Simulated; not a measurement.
**NO₂ radical: single points with varied inputs**

How do the results and run time of NO₂ radical respond when the settings are drawn wide?

Computed with an electronic-structure code, Gaussian basis. Level: the settings change from run to run.

**What is known from experiment.**

Nitrogen dioxide is a bent molecule. In the gas phase, a compiled structure gives an N–O bond length of 1.188 ± 0.005 Å and an O–N–O angle of 134.10 ± 0.25° [4].

Its compiled enthalpy of formation from the elements, for the ideal gas at 0 K, is 8.59 ± 0.2 kcal/mol [1]. At 298 K, reference works give 34.23 ± 0.5 kJ/mol [2] and 7.93 kcal/mol [3]. The second of these is about 33 kJ/mol, so the two differ by roughly 1 kJ/mol, more than the uncertainty attached to the first. The molar heat capacity of the gas at constant volume is listed as 6.9 cal/(mol K) at room temperature [8].

The first adiabatic ionisation energy is 9.586 ± 0.002 eV [6] and the electron affinity 2.273 eV [7], both compiled values. The gas-phase proton affinity is tabulated as 591.0 kJ/mol [5]. For the oxygen 1s level, a compilation of gas-phase photoelectron data gives a binding energy of 541.3 eV [11].

The permanent electric dipole moment is listed as 0.316 × 10⁻¹⁸ esu cm, and the mean polarisability volume as 30.2 × 10⁻²⁵ cm³ [9].

In the near infrared, the ν₁+3ν₃ combination band of the main isotopologue, ¹⁶O¹⁴N¹⁶O, is centred at 5984.7 cm⁻¹, a value quoted from earlier work [10]. The same band of ¹⁸O¹⁴N¹⁸O was first observed at 5854 cm⁻¹, with a Fourier-transform spectrometer coupled to an optical cavity that lengthens the absorption path [10]. That measurement was made at room temperature on a gas mixture at a total pressure of 8.2 mbar, prepared by oxygen exchange between NO₂ and H₂¹⁸O [10]. Replacing both oxygen atoms thus lowers the band centre by about 131 cm⁻¹. Because of anharmonicity, both centres lie below the corresponding sums of harmonic wavenumbers.

Sources

[1] a printed reference work, on enthalpies of formation of small gas molecules
[2] a printed reference work, on thermodynamic properties of minerals and nitrogen compounds
[3] a printed reference work, on thermochemical properties of nickel, niobium and nitrogen compounds
[4] a printed reference work, on bond lengths and angles of inorganic molecules
[5] a printed reference work, on gas-phase proton affinities and ionisation energies
[6] a printed reference work, on ionisation energies of gas-phase atoms and small molecules
[7] a printed reference work, on electron affinities and ionization of atoms and molecules
[8] a printed reference work, on kinetic theory and specific heats of gases
[9] a printed reference work, on physical properties of adsorbate gases and vapors
[10] "Experimental observation of the ν1+3ν3 combination bands of 16O14N18O and 18O14N18O in the near infrared spectral region" (2024, doi:10.1016/j.heliyon.2024.e24853)
[11] a printed reference work, on core-level binding energies from photoelectron spectroscopy

The runs below aren't set against these values.

**1. The relaxed structure**

An earlier PBE0-D4 in a triple-zeta def2 set relaxation fixed the geometry.

SMILES `O=[N+][O-]`, 3 atoms, charge 0, spin multiplicity 2.

Atoms are counted from 1 here; the program's logs count them from 0.

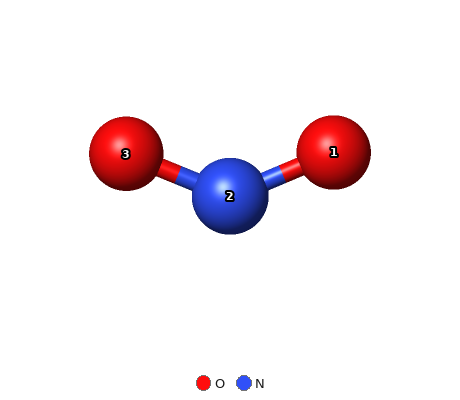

The structure; oxygen red, nitrogen blue; atoms are numbered from 1 in the order of the file.

Coordinates:

```
atom     x (Å)     y (Å)     z (Å)
  O1   0.38435   0.98233   0.32025
  N2   0.22708  -0.17015   0.10607
  O3  -0.61143  -0.81218  -0.42633
```

**2. revPBE0/def2-TZVPP**

Options: charge -1, multiplicity 1, coordinates scaled by 1.05, a grid of angular degree 47.

Contents of in.yaml:

```yaml
crystal:
  periodic: [false, false, false]
  atoms:
    - {symbol: O, position_ang: [0.403570, 1.031446, 0.336267]}
    - {symbol: N, position_ang: [0.238437, -0.178656, 0.111370]}
    - {symbol: O, position_ang: [-0.642006, -0.852790, -0.447648]}
basis:
  gaussian: {orbitals: def2-TZVPP, final_grid: {core_spheres: 20, valence_spheres: 16, degree: 47}}
total_charge: -1
hamiltonian: {xc: {name: revPBE0}}
output: {forces: true}
```

The run is started by

```sh
$ dft run in.yaml --threads 2 --pin off --events-out ev --progress --plain --max-ram 32768MiB --backend cpu
```

Standard output:

```text
Functional definition: revPBE0
  name "revPBE0"
  cite "Zhang & Yang, Phys. Rev. Lett. 80, 890 (1998) doi:10.1103/PhysRevLett.80.890"
  cite "Adamo & Barone, J. Chem. Phys. 110, 6158 (1999) doi:10.1063/1.478522"
  cite "Perdew, Burke & Ernzerhof, Phys. Rev. Lett. 77, 3865 (1996) doi:10.1103/PhysRevLett.77.3865"
  parameter a = 0.25
  parameter kappa = 1.245
  parameter beta = 0.06672455060314922
  exchange = (1 - a)*pbe_x(kappa = kappa, mu = beta*pi^2/3) + a*exact_x
  correlation = pbe_c(beta = beta)
457 factors; their error is unknown
mean field evaluation 1: about -5579.6199 eV, gradient 3.0e1 eV
mean field evaluation 2: about -5577.5736 eV, gradient 4.7e1 eV
mean field evaluation 4: about -5581.1101 eV, gradient 1.4e0 eV
mean field evaluation 8: about -5581.1339 eV, gradient 2.6e-2 eV
mean field evaluation 16: about -5581.1339 eV, gradient 3.4e-5 eV
mean field -5581.13392024 eV, -205.1028885403 hartree, gradient 3.4e-5 eV, S^2 0.000000; 0 other end points of the search recorded, 0 dependent functions left out
the calculation of the forces begins
reference -5581.13393663 eV, -205.1028891426 hartree; 12, 12 occupied and 81, 81 virtual orbitals, 457 factors
Total energy: -5581.13393663 eV, -205.1028891426 hartree
Atom 0 at     0.403570     1.031446     0.336267 Å, force    -2.933302     1.093678    -1.492467 eV/Å
Atom 1 at     0.238437    -0.178656     0.111370 Å, force     5.001857    -3.746563     2.336502 eV/Å
Atom 2 at    -0.642006    -0.852790    -0.447648 Å, force    -2.068555     2.652885    -0.844034 eV/Å
Dipole moment:    -0.026911     0.020126    -0.012574 e Å
```

It took 0.75 s on 2 threads of AMD EPYC 7R13, shared host.

Largest force 6.672 eV/Å.

**3. B2PLYP/cc-pVTZ-DK**

Contents of in.yaml:

```yaml
crystal:
  periodic: [false, false, false]
  atoms:
    - {symbol: O, position_ang: [0.384352, 0.982330, 0.320254]}
    - {symbol: N, position_ang: [0.227083, -0.170149, 0.106067]}
    - {symbol: O, position_ang: [-0.611435, -0.812181, -0.426331]}
basis:
  gaussian: {orbitals: cc-pVTZ-DK}
magnetization: {spin_polarized: true, initial_magnetization: 1}
hamiltonian: {xc: {name: B2PLYP}}
```

Same command.

Standard output:

```text
Functional definition: B2PLYP
  name "B2PLYP"
  cite "Grimme, J. Chem. Phys. 124, 034108 (2006) doi:10.1063/1.2148954"
  cite "Becke, Phys. Rev. A 38, 3098 (1988) doi:10.1103/PhysRevA.38.3098"
  cite "Lee, Yang & Parr, Phys. Rev. B 37, 785 (1988) doi:10.1103/PhysRevB.37.785"
  parameter a = 0.53
  parameter c = 0.27
  exchange = (1 - a)*b88_x + a*exact_x
  correlation = (1 - c)*lyp_c + c*(mp2_os + mp2_ss)
559 factors; integrals over basis functions are off by at most 5.6e-4 eV
mean field evaluation 1: about -5574.4579 eV, gradient 2.7e1 eV
mean field evaluation 2: about -5574.5708 eV, gradient 2.7e1 eV
mean field evaluation 4: about -5576.6775 eV, gradient 2.1e0 eV
mean field evaluation 8: about -5576.6985 eV, gradient 1.9e-1 eV
mean field evaluation 16: about -5576.6989 eV, gradient 5.4e-4 eV
mean field -5576.69893269 eV, -204.9399057542 hartree, gradient 6.2e-6 eV, S^2 0.758677; 0 other end points of the search recorded, 0 dependent functions left out
3 core orbitals not correlated: weight in the atoms' cores, before any rotation towards them, 1.000 or more for the frozen orbitals, at most 0.000 for the correlated occupied ones
reference -5576.69900954 eV, -204.9399085783 hartree; 9, 8 occupied and 78, 79 virtual orbitals, 559 factors
second order -22.61122526 eV of doubles, -0.00000000 eV of singles
Total energy: -5582.80404036 eV, -205.1642643229 hartree
Relativity: scalar
```

It took 1.5 s on 2 threads of AMD EPYC 7R13, shared host.

⟨S²⟩ 0.759.

**4. SVWN5/cc-pCVTZ**

in.yaml, as its differences from that of step 3:

```diff
@@ -7,4 +7,5 @@
 basis:
-  gaussian: {orbitals: cc-pVTZ-DK}
+  gaussian: {orbitals: cc-pCVTZ}
 magnetization: {spin_polarized: true, initial_magnetization: 1}
-hamiltonian: {xc: {name: B2PLYP}}
+hamiltonian: {xc: {name: SVWN5}}
+output: {forces: true}
```

Same command.

Standard output:

```text
Functional definition: SVWN5
  name "SVWN5"
  cite "Dirac, Proc. Camb. Phil. Soc. 26, 376 (1930) doi:10.1017/S0305004100016108"
  cite "Slater, Phys. Rev. 81, 385 (1951) doi:10.1103/PhysRev.81.385"
  cite "Vosko, Wilk & Nusair, Can. J. Phys. 58, 1200 (1980) doi:10.1139/p80-159"
  exchange = slater_x
  correlation = vwn5_c
638 factors; their error is unknown
mean field evaluation 1: about -5540.5081 eV, gradient 2.9e1 eV
mean field evaluation 2: about -5534.4034 eV, gradient 5.3e1 eV
mean field evaluation 4: about -5542.8015 eV, gradient 1.4e0 eV
mean field evaluation 8: about -5542.7949 eV, gradient 1.4e-1 eV
mean field evaluation 16: about -5542.7950 eV, gradient 2.7e-5 eV
mean field -5542.79496883 eV, -203.6939580633 hartree, gradient 2.7e-5 eV, S^2 0.750956; 0 other end points of the search recorded, 0 dependent functions left out
the calculation of the forces begins
reference -5542.79498106 eV, -203.6939585125 hartree; 12, 11 occupied and 117, 118 virtual orbitals, 638 factors
Total energy: -5542.79498106 eV, -203.6939585125 hartree
Atom 0 at     0.384352     0.982330     0.320254 Å, force     0.075907     0.735828     0.123272 eV/Å
Atom 1 at     0.227083    -0.170149     0.106067 Å, force     0.470626    -0.351042     0.220005 eV/Å
Atom 2 at    -0.611435    -0.812181    -0.426331 Å, force    -0.546533    -0.384786    -0.343277 eV/Å
Dipole moment:     0.038459    -0.028840     0.017962 e Å
```

It took 0.65 s on 2 threads of AMD EPYC 7R13, shared host.

Largest force 0.751 eV/Å, dipole 0.25 D, ⟨S²⟩ 0.751.

**5. SVWN5/def2-mTZVPP**

This run has atoms shaken by 0.03 Å.

Contents of in.yaml:

```yaml
crystal:
  periodic: [false, false, false]
  atoms:
    - {symbol: O, position_ang: [0.348372, 0.958806, 0.315028]}
    - {symbol: N, position_ang: [0.223102, -0.155801, 0.077483]}
    - {symbol: O, position_ang: [-0.625401, -0.745360, -0.425379]}
basis:
  gaussian: {orbitals: def2-mTZVPP}
magnetization: {spin_polarized: true, initial_magnetization: 1}
hamiltonian: {xc: {name: SVWN5}}
output: {forces: true}
```

The command is unchanged.

Standard output:

```text
Functional definition: SVWN5
  name "SVWN5"
  cite "Dirac, Proc. Camb. Phil. Soc. 26, 376 (1930) doi:10.1017/S0305004100016108"
  cite "Slater, Phys. Rev. 81, 385 (1951) doi:10.1103/PhysRev.81.385"
  cite "Vosko, Wilk & Nusair, Can. J. Phys. 58, 1200 (1980) doi:10.1139/p80-159"
  exchange = slater_x
  correlation = vwn5_c
456 factors; their error is unknown
mean field evaluation 1: about -5539.9296 eV, gradient 3.0e1 eV
mean field evaluation 2: about -5534.7111 eV, gradient 5.1e1 eV
mean field evaluation 4: about -5542.4830 eV, gradient 1.9e0 eV
mean field evaluation 8: about -5542.4905 eV, gradient 8.0e-2 eV
mean field -5542.49049355 eV, -203.6827688031 hartree, gradient 1.7e-5 eV, S^2 0.750887; 0 other end points of the search recorded, 0 dependent functions left out
the calculation of the forces begins
reference -5542.49051034 eV, -203.6827694199 hartree; 12, 11 occupied and 60, 61 virtual orbitals, 456 factors
Total energy: -5542.49051034 eV, -203.6827694199 hartree
Atom 0 at     0.348372     0.958806     0.315028 Å, force     1.100917     4.476087     1.242242 eV/Å
Atom 1 at     0.223102    -0.155801     0.077483 Å, force     1.881222    -1.618681     0.649922 eV/Å
Atom 2 at    -0.625401    -0.745360    -0.425379 Å, force    -2.982139    -2.857406    -1.892163 eV/Å
Dipole moment:     0.052027    -0.034830     0.019553 e Å
```

Wall time 0.4 s (2 threads of AMD EPYC 7R13, shared host).

Largest force 4.774 eV/Å, dipole 0.32 D, ⟨S²⟩ 0.751.

**6. B3LYP5/STO-3G**

Set apart from the defaults: finite nuclei.

Contents of in.yaml:

```yaml
crystal:
  periodic: [false, false, false]
  atoms:
    - {symbol: O, position_ang: [0.384352, 0.982330, 0.320254]}
    - {symbol: N, position_ang: [0.227083, -0.170149, 0.106067]}
    - {symbol: O, position_ang: [-0.611435, -0.812181, -0.426331]}
basis:
  gaussian: {orbitals: STO-3G, nuclear_model: gaussian}
magnetization: {spin_polarized: true, initial_magnetization: 1}
hamiltonian: {xc: {name: B3LYP5}}
```

Launched as before.

Standard output:

```text
Functional definition: B3LYP5
  name "B3LYP5"
  cite "Stephens, Devlin, Chabalowski & Frisch, J. Phys. Chem. 98, 11623 (1994) doi:10.1021/j100096a001"
  cite "Becke, Phys. Rev. A 38, 3098 (1988) doi:10.1103/PhysRevA.38.3098"
  cite "Lee, Yang & Parr, Phys. Rev. B 37, 785 (1988) doi:10.1103/PhysRevB.37.785"
  cite "Vosko, Wilk & Nusair, Can. J. Phys. 58, 1200 (1980) doi:10.1139/p80-159"
  parameter a0 = 0.2
  parameter ax = 0.72
  parameter ac = 0.81
  exchange = (1 - a0 - ax)*slater_x + ax*b88_x + a0*exact_x
  correlation = (1 - ac)*vwn5_c + ac*lyp_c
216 factors; integrals over basis functions are off by at most 1.9e-5 eV
mean field evaluation 1: about -5498.6307 eV, gradient 1.9e1 eV
mean field evaluation 2: about -5496.9573 eV, gradient 2.7e1 eV
mean field evaluation 4: about -5500.5652 eV, gradient 2.4e-1 eV
mean field evaluation 8: about -5500.5649 eV, gradient 1.9e-2 eV
mean field -5500.56494002 eV, -202.1420331290 hartree, gradient 8.5e-6 eV, S^2 0.751657; 0 other end points of the search recorded, 0 dependent functions left out
reference -5500.56500342 eV, -202.1420354587 hartree; 12, 11 occupied and 3, 4 virtual orbitals, 216 factors
Total energy: -5500.56500342 eV, -202.1420354587 hartree
```

Run time: 0.25 s. Hardware: 2 threads of AMD EPYC 7R13, shared host.

⟨S²⟩ 0.752.

(Part 1 of 2 ends here.)
